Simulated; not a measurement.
# BrCl: geometry at several levels

Aim: geometry at several levels, for BrCl, with the cost of each level.

Computed with an electronic-structure code (the levels named in each step, unless a step's input says otherwise).

**Measured values to compare with.**

The values below refer to the gaseous diatomic molecule and come from reference works.

Microwave spectroscopy gives an equilibrium bond length r_e of 2.136091 ± 0.000021 Å [4]. Other compiled bond lengths are 2.138 Å [6] and 2.14 Å, the latter resting mainly on molecular spectroscopy [5]. Because r_e refers to the minimum of the potential curve, it can be compared directly with a calculated minimum, without a vibrational correction.

The energy for dissociation into gaseous Br and Cl atoms is listed as 51.5 kcal/mol at 298 K [1]. Compiled bond energies are 51.5 kcal/mol [2] and 52.1 kcal/mol [3]. The formation enthalpy at 298 K, combined with the well-known enthalpies of the atoms, leads to slightly more than 52 kcal/mol, which favours the higher figure at that temperature. A static calculation without spin–orbit coupling should give a larger well depth. Fine structure of the separated atoms, chiefly bromine, lowers the measured energy by about 4 kcal/mol, and zero-point motion lowers it by a further 0.6 kcal/mol or so. Thermal enthalpy at 298 K restores about 0.7 kcal/mol.

The standard enthalpy of formation of the gas is 14.6 kJ/mol [7], also given as 3.50 kcal/mol at 298 K [8]. At 0 K it is 5.28 kcal/mol [9]. The two temperatures involve different reference states, since bromine is liquid at 298 K and crystalline at 0 K.

The electric dipole moment has a magnitude of 0.52 D [10].

The nuclear quadrupole coupling constant eQq/h of ³⁵Cl, from hyperfine structure in the microwave rotational spectrum, is −103.6 MHz [12]; a 1955 compilation gives the same magnitude [11]. This is an early value, and later microwave work puts the magnitude roughly 1 % lower. For ⁷⁹Br the magnitude is 876.8 MHz [11].

Sources

[1] a printed reference work, on bond dissociation energies of gaseous molecules
[2] a printed reference work, on lone pairs, electronegativity and diatomic bond energies
[3] a printed reference work, on bond properties of heteronuclear diatomic molecules
[4] a printed reference work, on nuclear moments and diatomic microwave bond lengths
[5] a printed reference work, on bond energies and bond lengths of simple molecules
[6] a printed reference work, on bond force constants and lengths of diatomic molecules
[7] a printed reference work, on standard thermodynamic properties of inorganic substances
[8] a printed reference work, on thermodynamic properties of gaseous interhalogen compounds
[9] a printed reference work, on thermochemical properties of bromine and cadmium compounds
[10] a printed reference work, on molecular shape, bond polarity and dipole moments
[11] a printed reference work, on nuclear quadrupole coupling in diatomic halides
[12] a printed reference work, on nuclear quadrupole coupling constants and chemical bonding

The values used for the comparison:

Liu, Meijer, Perez-Rios, Phys. Chem. Chem. Phys. 22 (2020) 24191 reports, for the gas of BrCl: dipole moment 0.519 D.

The results are compared with them further down.

## Step 1: The system as given

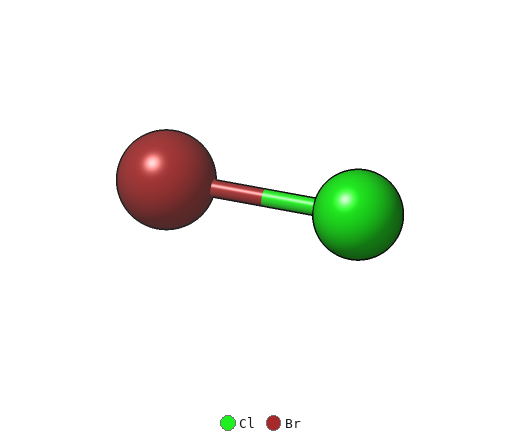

Start, viewed from a chosen angle; chlorine green, bromine red.

Structure file:

```xyz
2

Cl    0.0000    0.0000    0.0000
Br    0.0000    0.0000    2.1357
```

## Step 2: A rough first relaxation, PBE-D4/def2-SVP

This run stands in another session on the same molecule. It ended at:

```xyz
2

Cl    0.0000    0.0000   -0.0277
Br    0.0000    0.0000    2.1634
```

## Step 3: Relaxation, PBE0-D4/def2-TZVPP

This run stands in another session on the same molecule. It ended at:

```xyz
2

Cl    0.0000    0.0000    0.0014
Br    0.0000    0.0000    2.1342
```

## Step 4: Relaxation, CCSD(T)/cc-pV(T+d)Z

input.yaml reads:

```yaml
crystal:
  periodic: [false, false, false]
  atoms:
    - { symbol: Cl, position_ang: [0.0, 0.0, 0.00144724] }
    - { symbol: Br, position_ang: [0.0, 0.0, 2.13421276] }
basis:
  gaussian: { orbitals: "cc-pV(T+d)Z.json" }
correlation:
  method: ccsd_t
relax:
  f_tol: 0.002
  max_steps: 40
```

The run is started by

```
$ dft run input.yaml --threads 4 --pin off --max-ram 10240MiB --backend cpu --events-out ev --progress --plain --runs-dir out
```

The log of the run, shortened:

```text
Warning: RAYON_NUM_THREADS=4 ignored (pool sized by the plan → 4); use --threads N
[...]
Functional definition: HF
[...]
567 factors; integrals over basis functions are off by at most 4.7e-4 eV
[...]
mean field -82503.79018589 eV, -3031.9583662540 hartree, gradient 2.9e-6 eV, S^2 0.000000; 0 other end points of the search recorded, 0 dependent functions left out
14 core orbitals not correlated: weight in the atoms' cores, before any rotation towards them, 1.000 or more for the frozen orbitals, at most 0.000 for the correlated occupied ones
reference -82503.79018589 eV, -3031.9583662540 hartree; 12, 12 occupied and 56, 56 virtual orbitals, 567 factors
second order -11.23096933 eV of doubles, -0.00000000 eV of singles
cycle   1  -11.63674755 eV  change   -4.1e-1 eV  update   6.3e-2
[...]
perturbative correction -0.49175756 eV, -0.0180717570 hartree
[...]
relax step   1: F+E_penalty+E_count = -82516.22962263 eV  Δ(F+E_penalty+E_count) = +0.000e0 eV  max|allowed force component| = 3.920e-1 eV/Å  Δτ_max = 0.0000 Å  (64 SCF iters, accepted)
[...]
relax step   2: F+E_penalty+E_count = -82516.23377857 eV  Δ(F+E_penalty+E_count) = -4.156e-3 eV  max|allowed force component| = 2.773e-2 eV/Å  Δτ_max = 0.0100 Å  (59 SCF iters, accepted)
[...]
relax step   3: F+E_penalty+E_count = -82516.23379987 eV  Δ(F+E_penalty+E_count) = -2.130e-5 eV  max|allowed force component| = 1.116e-3 eV/Å  Δτ_max = 0.0008 Å  (61 SCF iters, accepted)
567 factors; integrals over basis functions are off by at most 4.7e-4 eV
[...]
mean field -82503.78230589 eV, -3031.9580766694 hartree, gradient 1.6e-6 eV, S^2 0.000000; 1 other end points of the search recorded, 0 dependent functions left out
[...]
14 core orbitals not correlated: weight in the atoms' cores, before any rotation towards them, 1.000 or more for the frozen orbitals, at most 0.000 for the correlated occupied ones
reference -82503.78230589 eV, -3031.9580766694 hartree; 12, 12 occupied and 56, 56 virtual orbitals, 567 factors
second order -11.23430038 eV of doubles, -0.00000000 eV of singles
[...]
cycle  10  -11.95664425 eV  change    1.4e-6 eV  update   1.4e-6
perturbative correction -0.49484978 eV, -0.0181853938 hartree
[...]
Total energy: -82516.23379992 eV, -3032.4156606350 hartree
Atom 0 at     0.000000    -0.000000    -0.009365 Å, force    -0.000000     0.000000    -0.001116 eV/Å
Atom 1 at    -0.000000     0.000000     2.145025 Å, force    -0.000000     0.000000     0.001117 eV/Å
Dipole moment:    -0.000000    -0.000000     0.094875 e Å
```

Run time: 1.7 min. Hardware: 4 threads of AMD EPYC (Zen 3), shared host; peak memory 0.29 GiB.

Step by step:

```
step  energy from step 1 (eV)  largest force component (eV/Å)
   1                   0.0000                          0.3920
   2                  -0.0042                          0.0277
   3                  -0.0042                          0.0011
```

Step 1 is the start.

Before: Bond lengths: Cl1–Br2 2.133 Å.

After: Bond lengths: Cl1–Br2 2.154 Å.

## Step 5: Geometries side by side

```csv
level,Cl1–Br2 (Å),rotational constants (MHz),dipole (D),CPU time
PBE0-D4/def2-TZVPP,2.1328,4585.1,0.45,31 s
CCSD(T)/cc-pV(T+d)Z,2.1544,4493.5,0.46,3.3 min
```

Constants are for the commonest isotopes at the equilibrium geometry; times are CPU times of the relaxations.

## Step 6: What came out

| quantity | value |
| --- | --- |
| Cl1–Br2 at CCSD(T)/cc-pV(T+d)Z | 2.154 Å |

In words: The Cl–Br distance spreads over 0.022 Å, from PBE0-D4/def2-TZVPP (shortest) to CCSD(T)/cc-pV(T+d)Z. Measured dipole moment of BrCl: 0.519 D (Liu, Meijer, Perez-Rios, Phys. Chem. Chem. Phys. 22 (2020) 24191). This calculation gives 0.46 D (-12.2 %). That is CCSD(T)/cc-pV(T+d)Z.
